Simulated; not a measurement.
**BN (hexagonal boron nitride): relaxing cell and atoms and phonons**

Aim: for BN (hexagonal boron nitride), 6 runs in a chain (relaxing cell and atoms and phonons).

Program: an electronic-structure code. Level of theory: DFT LDA, scalar-relativistic, plane waves, PAW. These are calculated values, not measurements.

**Experimental background.**

Q: Is the gap direct or indirect, and at what energy does it appear?

A: In bulk crystals it is indirect. Photoluminescence at 8 K from crystals grown at high pressure and temperature shows phonon-assisted lines at 5.76, 5.79, 5.86 and 5.89 eV, which the authors take as proof of an indirect gap [3]. Reflectance of a bulk crystal at 10 K has a maximum at 6.1 eV, assigned to direct excitons [6]. A film laid down on sapphire by pulsed laser deposition absorbs most strongly near 214 nm at room temperature, and a Tauc plot was read as a direct gap of about 5.95 eV [8]. That reading is doubtful as a band gap, since the Tauc construction assumes band-to-band absorption without excitonic effects and the edge here is strongly excitonic. An exciton lies below the quasiparticle gap of its own kind, direct or indirect, by its binding energy, some tenths of an eV, and the phonon-assisted lines lie lower still by the energy of the emitted phonon.

Q: How wide are the valence bands?

A: Angle-resolved photoemission at 25 K, on a bulk-like flake exfoliated onto Nb-doped TiO₂, gives 6.8 eV for the π band and 19.4 eV for the π and σ bands together [5].

Q: What are the zone-centre phonon frequencies?

A: The high-frequency in-plane E₂g Raman mode lies at 1366.6 ± 0.2 cm⁻¹ as a mean over six bulk crystals [1], and at 1365.46 ± 0.04 cm⁻¹ in a floating-zone crystal of natural isotopic composition at 295 K [2]. The difference of 1.1 cm⁻¹ exceeds both stated errors and may come from spectrometer calibration. The interlayer shear mode of the same floating-zone crystal is at 51.78 ± 0.09 cm⁻¹ [2]. The infrared-active in-plane E₁u TO mode, fitted to room-temperature reflectance of three epitaxial films on sapphire between 8 and 60 nm thick, falls between 1367.15 and 1368.66 cm⁻¹ [7]; strain may contribute to this spread.

Q: How strongly do the layers bind?

A: Force microscopy on small mesas in ambient air at room temperature gives a cohesion energy of 0.326 ± 0.026 J/m² when the layers are pulled apart and 0.372 ± 0.015 J/m² when they are sheared [4]. The authors suggest that a little friction raises the shear result [4]. The first value is therefore the better one to set beside a calculated interlayer binding energy.

Q: What does pressure do?

A: Earlier work quoted in [3] found that the absorption edge moves down by 36 ± 1 meV/GPa up to 2.3 GPa. Other earlier measurements, also quoted there, show the high- and low-frequency E₂g modes rising by about 4 and 5 cm⁻¹/GPa between 0 and 11 GPa, and place the change to wurtzite BN near 13 GPa [3]. That pressure probably marks a kinetic onset on compression, so it is not a test of the enthalpy crossing between the two phases.

Sources

[1] "Raman Signature and Phonon Dispersion of Atomically Thin Boron Nitride" (2020, arXiv:2008.01656)
[2] "Growth of hexagonal BN crystals by traveling-solvent floating zone" (2024, arXiv:2412.17195)
[3] "Spontaneous emission of color centers at 4eV in hexagonal boron nitride under hydrostatic pressure" (2019, arXiv:1905.07985)
[4] "Direct measurements of interfacial adhesion in 2D materials and van der Waals heterostructures in ambient air" (2020, doi:10.1038/s41467-020-19411-7)
[5] "Electronic Structure of Exfoliated and Epitaxial Hexagonal Boron Nitride" (2018, arXiv:1807.11252)
[6] "Direct band-gap crossover in epitaxial monolayer boron nitride" (2019, doi:10.1038/s41467-019-10610-5)
[7] "Temperature induced giant shift of phonon energy in epitaxial boron nitride layers" (2022, arXiv:2204.12905)
[8] "Unidirectional domain growth of hexagonal boron nitride thin films" (2022, arXiv:2208.09469)

Compared below:

From a printed reference work, textbook, for a bulk crystal of BN: lattice constant a 2.504 Å; lattice constant c 6.6612 Å.

The runs below are set against these values where they give the same quantity.

**1. Starting point**

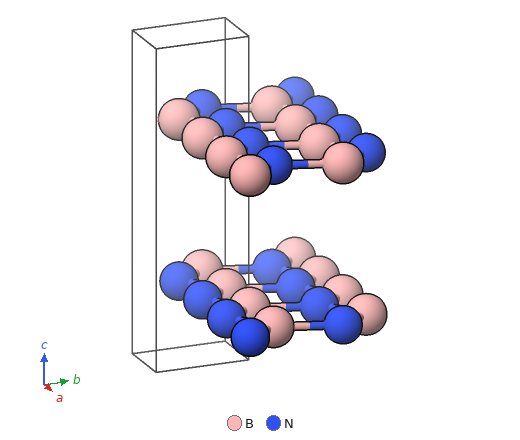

The starting structure, seen slightly off an axis (boron pink, nitrogen blue). 4×2×1 cells are drawn.

As a file:

```xyz
4
Lattice="2.5040 0.0000 0.0000 -1.2520 2.1685 0.0000 0.0000 0.0000 6.6610" Properties=species:S:1:pos:R:3 pbc="T T T"
B     0.0000    1.4457    1.6652
N     1.2520    0.7228    1.6652
N     0.0000    1.4457    4.9957
B     1.2520    0.7228    4.9957
```

**2. Relaxing cell and atoms: BN (hexagonal boron nitride), no spin**

input.yaml

```yaml
crystal:
  lattice:
    - [2.504, 0.0, 0.0]
    - [-1.252, 2.1685276111, 0.0]
    - [0.0, 0.0, 6.661]
  atoms:
    - { symbol: B, position: [0.3333333333, 0.6666666667, 0.25] }
    - { symbol: "N", position: [0.6666666667, 0.3333333333, 0.25] }
    - { symbol: "N", position: [0.3333333333, 0.6666666667, 0.75] }
    - { symbol: B, position: [0.6666666667, 0.3333333333, 0.75] }
scf:
  occupations: { method: fixed }
output:
  forces: true
  stress: true
  eigenvalues: true
  write_density: true
  write_potential: true
  elf: true
  volumetric_format: npy
hamiltonian:
  xc: lda
kpoints:
  mp_grid: { grid: [12, 12, 4] }
basis:
  ecutwfc: 560
relax:
  f_tol: 0.002
  max_steps: 60
  cell: { stress_tol: 0.005 }
```

Command:

```bash
dft run input.yaml --threads 4 --pin off --max-ram 8192MiB --backend cpu --events-out ev --progress --plain --runs-dir out
```

The program printed (excerpt; [...] marks lines left out):

```text
Warning: RAYON_NUM_THREADS=4 ignored (pool sized by the plan → 4); use --threads N
[...]
Pseudopotentials: kind: paw
Pseudopotential: B, paw, valence charge 3, recommended cutoff 420 eV (normal), B.paw
Pseudopotential: N, paw, valence charge 5, recommended cutoff 420 eV (normal), N.paw
Functional definition: SPW92
[...]
Crystal: 4 atoms, lattice volume = 36.169 Å³
Basis set: ecut = 560 eV, 1069 PW (Γ)
Bands: 12, of which v1, the nominal top of the filled ones, is band 8 counted from 1 (7 counted from 0)
Symmetry: 24 space group operations
Space group: P63/mmc (ITA 194), of the structure as read, at distance tolerance 3.3e-5 Å
k-points: 57 of 576
[...]
SCF iter   1: F=—  HF=-1052.705029 eV  |F-HF|=—  |Δ(HF+E_count)|=         —  Δρ=8.85e-3  dr2=2.44e-2  ethr=1.77e-3  ⟨swp⟩=5.0  Hψ=3564  notcnv=0  defer=102
[...]
relax step   1: F+E_penalty+E_count = -1052.69805530 eV  Δ(F+E_penalty+E_count) = +0.000e0 eV  max|allowed force component| = 2.972e-16 eV/Å  Δτ_max = 0.0000 Å  P = -4.560 GPa  Ω = 36.169 Å³  (6 SCF iters, dr2 threshold 1.00e-7 eV, accepted)
[...]
relax step   5: F+E_penalty+E_count = -1052.70891814 eV  Δ(F+E_penalty+E_count) = -6.877e-7 eV  max|allowed force component| = 2.232e-16 eV/Å  Δτ_max = 0.0000 Å  P = -0.002 GPa  Ω = 34.835 Å³  energy of the carried Pulay correction = +8.435e-5 eV  (4 SCF iters, dr2 threshold 1.69e-9 eV, accepted)
[...]
SCF converged after 5 iterations
Free energy (F): -1052.708815 eV
[...]
E sigma→0 (E₀):  -1052.708815 eV
Fermi energy:    4.825534 eV
[...]
--- Forces (eV/Å), atoms counted from 1 ---
  atom   1  B      0.00000000    -0.00000000     0.00000000
  atom   2  N     -0.00000000     0.00000000     0.00000000
  atom   3  N     -0.00000000    -0.00000000     0.00000000
  atom   4  B     -0.00000000     0.00000000     0.00000000
[...]
--- Stress (GPa, compression-positive) ---
        0.002957      -0.000000       0.000000
       -0.000000       0.002957       0.000000
        0.000000       0.000000       0.002009
  P = ⅓ Tr σ = 0.0026 GPa (0.026 kbar)
--- Band table (eV; the first three rows and the last of 57) ---
  k-point 0: bands = ["-12.9130", "-12.5431", "-1.7092", "0.7330", "3.4918", "3.4918", "3.5374", "3.5374", "9.9130", "15.1789", "16.4057", "16.4057"]
[...]
--- Relaxed structure (5 steps of the walk, 5 accepted, 1 SCFs on fresh bases) ---
  F+E_penalty+E_count = -1052.70881522 eV   max|allowed force component| = 2.961e-16 eV/Å   (the final SCF, on the basis selected at the relaxed cell)
  cell:  # Å, volume = 34.8348 Å³
    - [2.4890389570138693, 0.0, 0.0]
    - [-1.2445194785069347, 2.155570967783134, 0.0]
    - [0.0, 0.0, 6.492603415002445]
  atoms:
    - { symbol: B, position: [0.3333333333333333, 0.6666666666666666, 0.25] }
    - { symbol: N, position: [0.6666666666666666, 0.3333333333333333, 0.25] }
    - { symbol: N, position: [0.3333333333333333, 0.6666666666666666, 0.7499999999999999] }
    - { symbol: B, position: [0.6666666666666666, 0.3333333333333333, 0.7499999999999999] }
```

Wall time 2.6 s (4 threads of Intel Xeon 6975P-C (Granite Rapids), shared host); peak memory 0.41 GiB.

Step by step:

```
step  E - E(step 1) (eV/cell)  largest force component (eV/Å)  pressure (GPa)  volume (Å³)
   1                   0.0000                          0.0000           -4.56        36.17
   2                  -0.0092                          0.0000           -1.73        35.43
   3                  -0.0109                          0.0000            0.12        34.84
   4                  -0.0109                          0.0000            0.01        34.84
   5                  -0.0109                          0.0000            0.00        34.83
   6                  -0.0108                          0.0000            0.00        34.83
```

Step 1 is the start. Step 6 repeats the geometry before it on a plane-wave basis chosen anew for that cell, so its energy need not be comparable with the rows above.

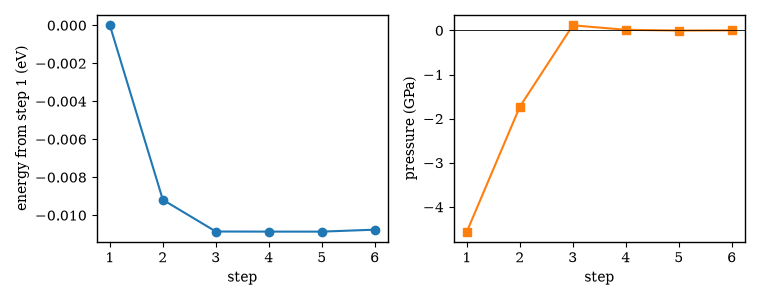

Energy and pressure along the relaxation.

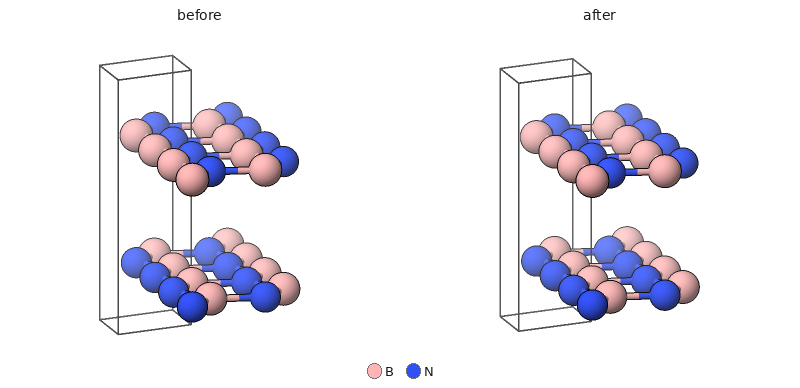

Before and after, at one scale.

|  | before | after | change |
| --- | --- | --- | --- |
| a (Å) | 2.504 | 2.489 | -0.6 % |
| b (Å) | 2.504 | 2.489 | -0.6 % |
| c (Å) | 6.661 | 6.493 | -2.5 % |
| volume (Å³/atom) | 9.04 | 8.71 | -3.7 % |
| shortest distance (Å) | 1.446 | 1.437 | -0.6 % |
| space group (0.01 Å) | P6_3/mmc | P6_3/mmc | same |

Forces and stress were held to the start's 24 operations: a distortion of lower symmetry was not tested.

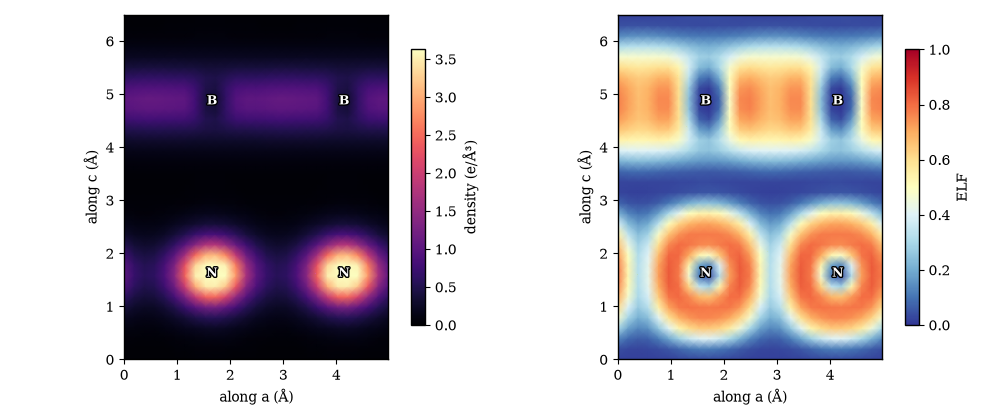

Density (left) and ELF (right) in a lattice plane of the grid's cell (edges 2.49 and 6.49 Å, at 0.333 of the third edge), which holds N and B. Only atoms in the plane are labelled. Both are smooth fields of the valence electrons: close to the nuclei they are not physical.

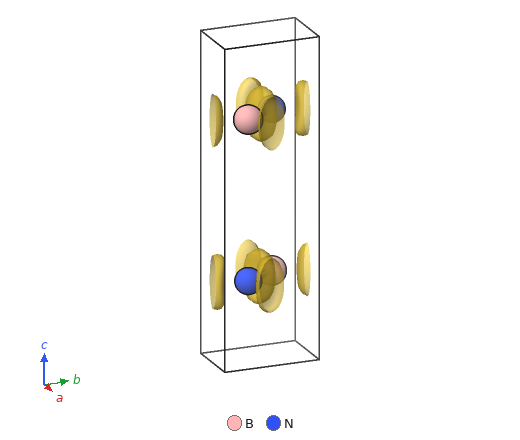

Surface of ELF = 0.85, drawn in one cell.

Outside the cores ELF peaks at 0.92 on the B–N line, 0.6 Å from B.

**3. Phonons**

It takes the final geometry of step 2.

input.yaml

```yaml
crystal:
  lattice:
    - [2.489038957, 0.0, 0.0]
    - [-1.2445194785, 2.1555709678, 0.0]
    - [0.0, 0.0, 6.492603415]
  atoms:
    - { symbol: B, position: [0.3333333333, 0.6666666667, 0.25] }
    - { symbol: "N", position: [0.6666666667, 0.3333333333, 0.25] }
    - { symbol: "N", position: [0.3333333333, 0.6666666667, 0.75] }
    - { symbol: B, position: [0.6666666667, 0.3333333333, 0.75] }
scf:
  occupations: { method: fixed }
output:
  eigenvalues: true
hamiltonian:
  xc: lda
kpoints:
  mp_grid: { grid: [12, 12, 4] }
basis:
  ecutwfc: 560
phonons:
  method: dfpt
  dielectric: false
  eigenvectors: true
  rigid_motions: translations
  masses: [{ species: B, mass: 10.811 }, { species: "N", mass: 14.007 }]
```

Command:

```bash
dft run input.yaml --threads 4 --pin off --max-ram 8192MiB --backend cpu --events-out ev --progress --plain --runs-dir out
```

The program printed (excerpt; [...] marks lines left out):

```text
Warning: RAYON_NUM_THREADS=4 ignored (pool sized by the plan → 4); use --threads N
zone centre: on kpoints.mp_grid the ground state, and the responses unless they are solved on pairs of k-points, stand on 129 of the mesh's 576 k-points, reduced under 4 symmetry operations, with k and −k counted as one. Each operation leaves every solved displacement unchanged or reverses it
[...]
[... 4 set-up lines as earlier in the session ...]
[...]
Crystal: 4 atoms, lattice volume = 34.835 Å³
Basis set: ecut = 560 eV, 1045 PW (Γ), exchange–correlation on 40×40×108 points (8 copies of the dense FFT grid, shifted against one another)
Bands: 12, of which v1, the nominal top of the filled ones, is band 8 counted from 1 (7 counted from 0)
[...]
SCF converged after 7 iterations
Free energy (F): -1052.708816 eV
[...]
E sigma→0 (E₀):  -1052.708816 eV
Fermi energy:    4.825533 eV
[...]
--- Band table (eV; the first three rows and the last of 129) ---
  k-point 0: bands = ["-12.9130", "-12.5431", "-1.7092", "0.7330", "3.4918", "3.4918", "3.5374", "3.5374", "9.9130", "15.1789", "16.4057", "16.4057"]
[...]
--- Phonons (Γ-DFPT): 4 representative perturbations + reference, on 129 of 576 k-points (Σ response iterations 12) ---
  k mesh reduced under 4 symmetry operations, with k and −k counted as one. Each operation leaves every solved displacement unchanged or reverses it
  ASR residual: 6.679e-4 → 0.000e0 eV/Å²; symmetrization residual: 9.235e-7 eV/Å²
  ASR residual per site (eV/Å²): 1.46e-4 6.68e-4 6.68e-4 1.46e-4
  Γ frequencies (cm⁻¹): 0.00 0.00 0.00 50.00 50.00 112.99 751.46 810.66 1383.87 1383.87 1383.93 1383.93
  non-analytic LO–TO correction: not included (Born effective charges unavailable; polar crystals: no LO–TO splitting at Γ)
```

Run time: 5.4 s. Hardware: 4 threads of Intel Xeon 6975P-C (Granite Rapids), shared host; peak memory 0.62 GiB.

The optical modes at Γ, the three translations left out (i: imaginary):

```
cm⁻¹    meV  modes
  50    6.2      2
 113   14.0      1
 751   93.2      1
 811  100.5      1
1384  171.6      2
1384  171.6      2
```

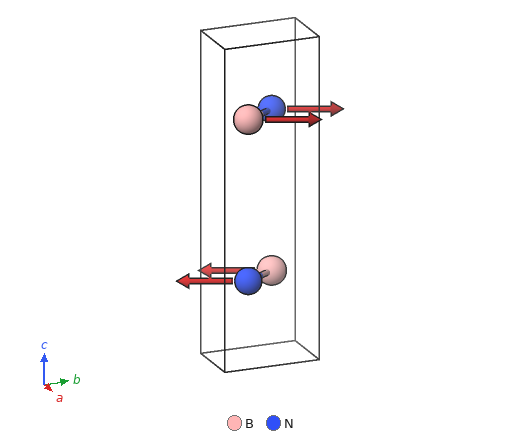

Displacements in the lowest optical mode (50 cm⁻¹), as red arrows in proportion to each atom's move. It is one member of a degenerate level, so its direction within the level is arbitrary.

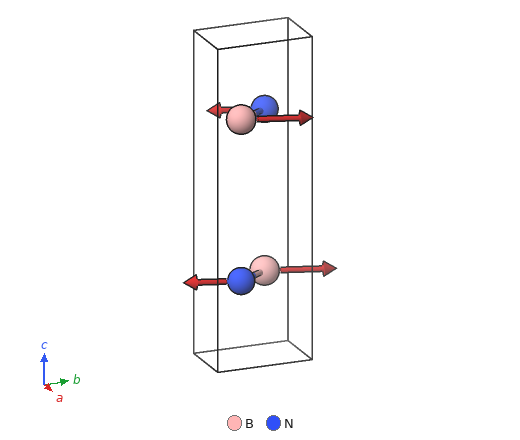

Displacements in the highest mode (1384 cm⁻¹), as red arrows in proportion to each atom's move. It is one member of a degenerate level, so its direction within the level is arbitrary.

**4. Phonons**

It takes the final geometry of step 2.

input.yaml, as its differences from that of step 3:

```diff
@@ -25,2 +25,2 @@
   rigid_motions: translations
-  masses: [{ species: B, mass: 10.811 }, { species: "N", mass: 14.007 }]
+  masses: [{ species: B, mass: 10.01294 }, { species: "N", mass: 14.00307 }]
```

Command:

```bash
dft run input.yaml --threads 4 --pin off --max-ram 8192MiB --backend cpu --events-out ev --progress --plain --runs-dir out
```

The program printed (excerpt; [...] marks lines left out):

```text
Warning: RAYON_NUM_THREADS=4 ignored (pool sized by the plan → 4); use --threads N
zone centre: on kpoints.mp_grid the ground state, and the responses unless they are solved on pairs of k-points, stand on 129 of the mesh's 576 k-points, reduced under 4 symmetry operations, with k and −k counted as one. Each operation leaves every solved displacement unchanged or reverses it
[...]
[... 4 set-up lines as earlier in the session ...]
[...]
Crystal: 4 atoms, lattice volume = 34.835 Å³
Basis set: ecut = 560 eV, 1045 PW (Γ), exchange–correlation on 40×40×108 points (8 copies of the dense FFT grid, shifted against one another)
Bands: 12, of which v1, the nominal top of the filled ones, is band 8 counted from 1 (7 counted from 0)
[...]
SCF converged after 7 iterations
Free energy (F): -1052.708816 eV
[...]
E sigma→0 (E₀):  -1052.708816 eV
Fermi energy:    4.825533 eV
[...]
--- Band table (eV; the first three rows and the last of 129) ---
  k-point 0: bands = ["-12.9130", "-12.5431", "-1.7092", "0.7330", "3.4918", "3.4918", "3.5374", "3.5374", "9.9130", "15.1789", "16.4057", "16.4057"]
[...]
--- Phonons (Γ-DFPT): 4 representative perturbations + reference, on 129 of 576 k-points (Σ response iterations 12) ---
  k mesh reduced under 4 symmetry operations, with k and −k counted as one. Each operation leaves every solved displacement unchanged or reverses it
  ASR residual: 6.677e-4 → 0.000e0 eV/Å²; symmetrization residual: 7.480e-7 eV/Å²
  ASR residual per site (eV/Å²): 1.46e-4 6.68e-4 6.68e-4 1.46e-4
  Γ frequencies (cm⁻¹): 0.00 0.00 0.00 50.83 50.83 114.87 768.22 828.62 1414.71 1414.71 1414.80 1414.80
  non-analytic LO–TO correction: not included (Born effective charges unavailable; polar crystals: no LO–TO splitting at Γ)
```

Wall time 5.5 s (4 threads of Intel Xeon 6975P-C (Granite Rapids), shared host); peak memory 0.61 GiB.

Optical levels at the zone centre, without the three acoustic modes (i: imaginary):

```
cm⁻¹    meV  modes
  51    6.3      2
 115   14.2      1
 768   95.2      1
 829  102.7      1
1415  175.4      2
1415  175.4      2
```

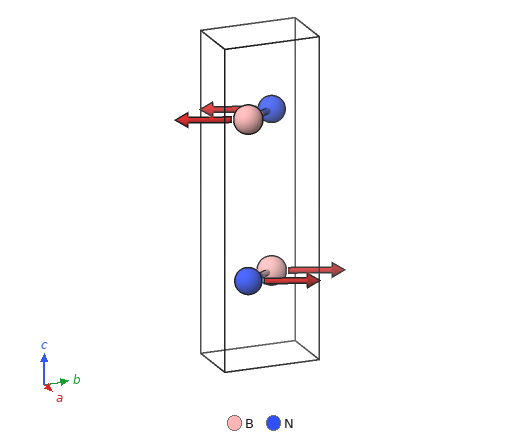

Displacements in the lowest optical mode (51 cm⁻¹), as red arrows in proportion to each atom's move. It is one member of a degenerate level, so its direction within the level is arbitrary.

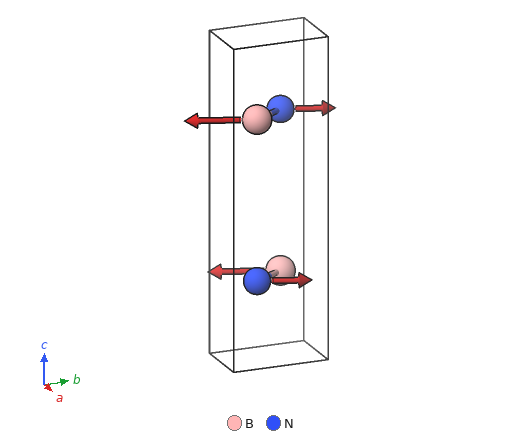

Displacements in the highest mode (1415 cm⁻¹), as red arrows in proportion to each atom's move. It is one member of a degenerate level, so its direction within the level is arbitrary.

**5. Phonons**

It takes the final geometry of step 2.

input.yaml, as its differences from that of step 4:

```diff
@@ -25,2 +25,2 @@
   rigid_motions: translations
-  masses: [{ species: B, mass: 10.01294 }, { species: "N", mass: 14.00307 }]
+  masses: [{ species: B, mass: 11.00931 }, { species: "N", mass: 14.00307 }]
```

Command:

```bash
dft run input.yaml --threads 4 --pin off --max-ram 8192MiB --backend cpu --events-out ev --progress --plain --runs-dir out
```

The program printed (excerpt; [...] marks lines left out):

```text
Warning: RAYON_NUM_THREADS=4 ignored (pool sized by the plan → 4); use --threads N
zone centre: on kpoints.mp_grid the ground state, and the responses unless they are solved on pairs of k-points, stand on 129 of the mesh's 576 k-points, reduced under 4 symmetry operations, with k and −k counted as one. Each operation leaves every solved displacement unchanged or reverses it
[...]
[... 4 set-up lines as earlier in the session ...]
[...]
Crystal: 4 atoms, lattice volume = 34.835 Å³
Basis set: ecut = 560 eV, 1045 PW (Γ), exchange–correlation on 40×40×108 points (8 copies of the dense FFT grid, shifted against one another)
Bands: 12, of which v1, the nominal top of the filled ones, is band 8 counted from 1 (7 counted from 0)
[...]
SCF converged after 7 iterations
Free energy (F): -1052.708816 eV
[...]
E sigma→0 (E₀):  -1052.708816 eV
Fermi energy:    4.825533 eV
[...]
--- Band table (eV; the first three rows and the last of 129) ---
  k-point 0: bands = ["-12.9130", "-12.5431", "-1.7092", "0.7330", "3.4918", "3.4918", "3.5374", "3.5374", "9.9130", "15.1789", "16.4057", "16.4057"]
[...]
--- Phonons (Γ-DFPT): 4 representative perturbations + reference, on 129 of 576 k-points (Σ response iterations 12) ---
  k mesh reduced under 4 symmetry operations, with k and −k counted as one. Each operation leaves every solved displacement unchanged or reverses it
  ASR residual: 6.680e-4 → 0.000e0 eV/Å²; symmetrization residual: 9.350e-7 eV/Å²
  ASR residual per site (eV/Å²): 1.46e-4 6.68e-4 6.68e-4 1.46e-4
  Γ frequencies (cm⁻¹): 0.00 0.00 0.00 49.80 49.80 112.54 747.67 806.61 1376.92 1376.92 1376.96 1376.96
  non-analytic LO–TO correction: not included (Born effective charges unavailable; polar crystals: no LO–TO splitting at Γ)
```

Wall time 4.6 s (4 threads of Intel Xeon 6975P-C (Granite Rapids), shared host); peak memory 0.61 GiB.

The optical modes at Γ, the three translations left out (i: imaginary):

```
cm⁻¹    THz  modes
  50   1.49      2
 113   3.37      1
 748  22.41      1
 807  24.18      1
1377  41.28      4
```

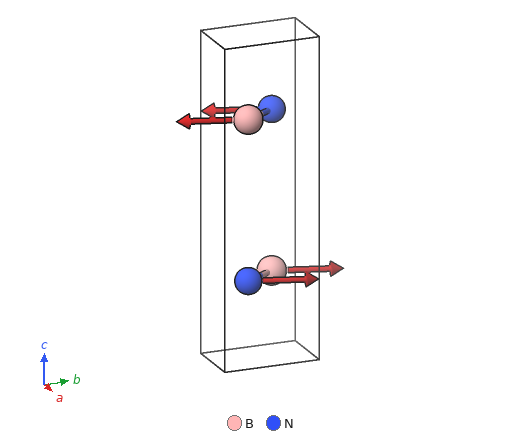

Displacements in the lowest optical mode (50 cm⁻¹), as red arrows in proportion to each atom's move. It is one member of a degenerate level, so its direction within the level is arbitrary.

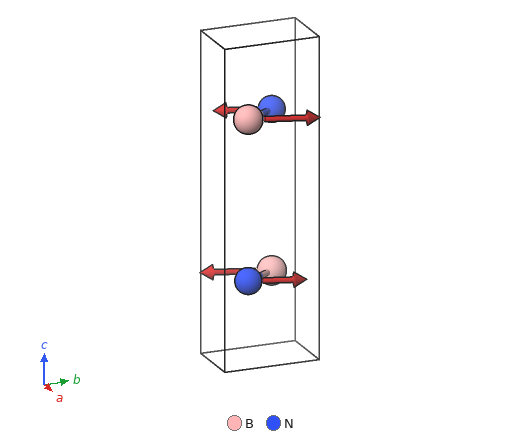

Displacements in the highest mode (1377 cm⁻¹), as red arrows in proportion to each atom's move. It is one member of a degenerate level, so its direction within the level is arbitrary.

(Continued in part 2 of 2.)
